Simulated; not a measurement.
**FH: geometry optimisation in Python**

What geometry does FH take? Aim: a geometry optimisation, for FH, run from a script. SMILES: F.

Program: the Python package of the program. Level of theory: PBE0/def2-SVP. These are calculated values, not measurements.

**The experiment to reproduce.**

From a printed reference work, textbook, for the gas of FH: rotational constant 20.9555 cm⁻¹.

From Liu, Meijer, Perez-Rios, Phys. Chem. Chem. Phys. 22 (2020) 24191, for the gas of FH: dipole moment 1.82653 D.

How close the calculation comes is told below.

**1. The structure**

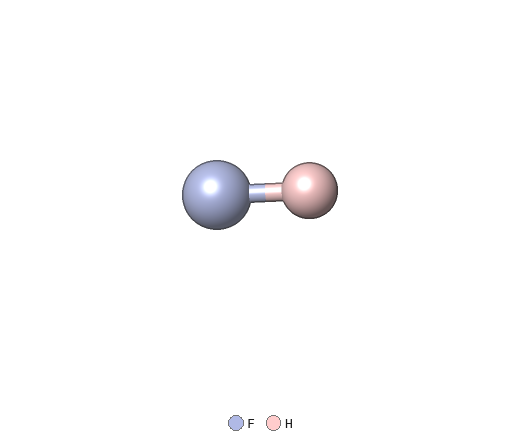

The structure that the script starts from, seen from a chosen angle (fluorine light blue, hydrogen pink).

No structure file is read: the coordinates are typed or built in the script.

**2. Script**

The input, opt.py:

```python
"""Minimum-energy structure of FH."""

import dft as az
import numpy as np

fh = (
    az.Crystal.molecule()
    .atom("F", (0.4928, 0.0, 0.0))
    .atom("H", (-0.4928, 0.0, 0.0))
)

setup = (
    fh.calculation()
    .basis(gaussian="def2-SVP")  # the orbital basis, by name
    .functional("PBE0")
)
symbols = [site.symbol for site in fh.cartesian_sites]
start = np.array([site.position_ang for site in fh.cartesian_sites], dtype=float)
summary = setup.relax(force_tolerance=0.005).run().report
end = np.array(summary["positions_ang"])

for key in ("converged", "free_energy_ev", "reference_energy_ev", "n_frozen", "n_occupied", "n_virtual"):
    print(f"{key:22s} {summary[key]}")

print("final positions (A) and the move of each atom")
for symbol, xyz, old in zip(symbols, end, start):
    print(f"{symbol:2s} {xyz[0]:10.5f} {xyz[1]:10.5f} {xyz[2]:10.5f}   {np.linalg.norm(xyz - old):7.4f}")
with open("fh_opt.xyz", "w") as handle:
    handle.write(f"{len(symbols)}\nrelaxed FH\n")
    handle.writelines(f"{s:2s} {x:11.6f} {y:11.6f} {z:11.6f}\n" for s, (x, y, z) in zip(symbols, end))
```

**3. The input behind the calls**

The package turns the script's settings into the engine's input:

```yaml
crystal:
  periodic: [false, false, false]
  atoms:
    - { symbol: F, position_ang: [0.4928, 0.0, 0.0] }
    - { symbol: H, position_ang: [-0.4928, 0.0, 0.0] }
basis:
  gaussian:
    orbitals: def2-SVP
hamiltonian:
  xc: pbe0
relax:
  f_tol: 0.005
```

**4. Running it**

The run is started by

```bash
python opt.py
```

The program printed:

```text
converged              True
free_energy_ev         -2728.169115764332
reference_energy_ev    -2728.169115764332
n_frozen               0
n_occupied             [5, 5]
n_virtual              [14, 14]
final positions (A) and the move of each atom
F     0.46011    0.00000    0.00000    0.0327
H    -0.46011   -0.00000   -0.00000    0.0327
```

Wall time 0.9 s (1 thread of Intel Xeon 6975P-C (Granite Rapids), shared host); peak memory 0.16 GiB.

File fh_opt.xyz afterwards:

```xyz
2
relaxed FH
F     0.460114    0.000000    0.000000
H    -0.460114   -0.000000   -0.000000
```

**5. The run's own record**

From the engine's report, whether the script printed it or not:

| item | value |
| --- | --- |
| SCF cycles in all | 48 |
| orbitals | 19 |
| total energy (eV) | -2728.16912 |

**6. Path of the relaxation**

Step by step:

| step | E - E(step 1) (eV) | largest force component (eV/Å) |
| --- | --- | --- |
| 1 | 0.0000 | 3.1487 |
| 2 | -0.1041 | 0.9056 |
| 3 | -0.1111 | 0.1839 |
| 4 | -0.1112 | 0.1192 |
| 5 | -0.1114 | 0.0006 |

Step 1 is the start.

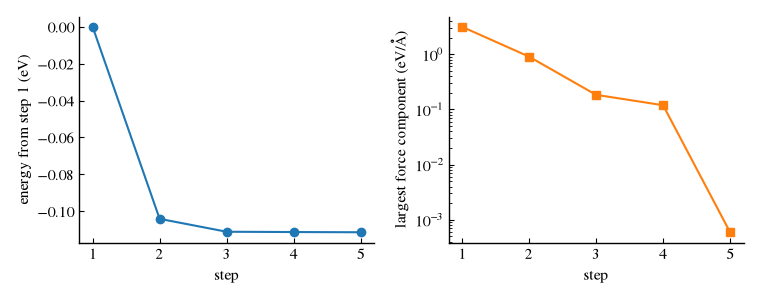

Energy and largest force along the relaxation.

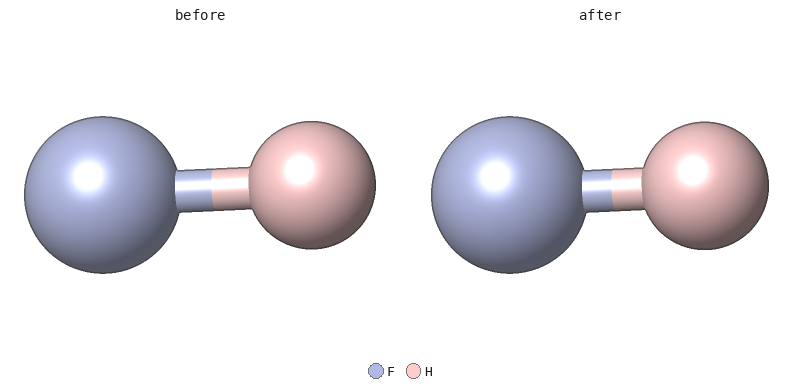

Before and after, at one scale.

Before: Bond lengths: F1–H2 0.986 Å.

After: Bond lengths: F1–H2 0.920 Å.

**7. Outcome**

| quantity | value |
| --- | --- |
| total energy | -2728.1691 eV |
| dipole moment | 1.86 D |
| moves of the relaxation | 4 |
| energy gained | 0.111 eV |
| last largest force component | 0.0006 eV/Å |

The relaxed geometry gives a rotational constant B of 20.8 cm⁻¹ for the commonest isotopes; measured is 20.9555 cm⁻¹ (a printed reference work, textbook), a miss of -0.7 %. After 4 moves the largest shift is 0.033 Å. A measured dipole moment of FH is 1.82653 D (Liu, Meijer, Perez-Rios, Phys. Chem. Chem. Phys. 22 (2020) 24191); the calculated 1.86 D misses it by +1.9 %. 3 values of this kind are on record (1.819 to 1.827 D); this one was drawn at random among those near their median. The end point is the stationary point reached from this start; no frequency run checks that it is a minimum, and the basis set is modest.
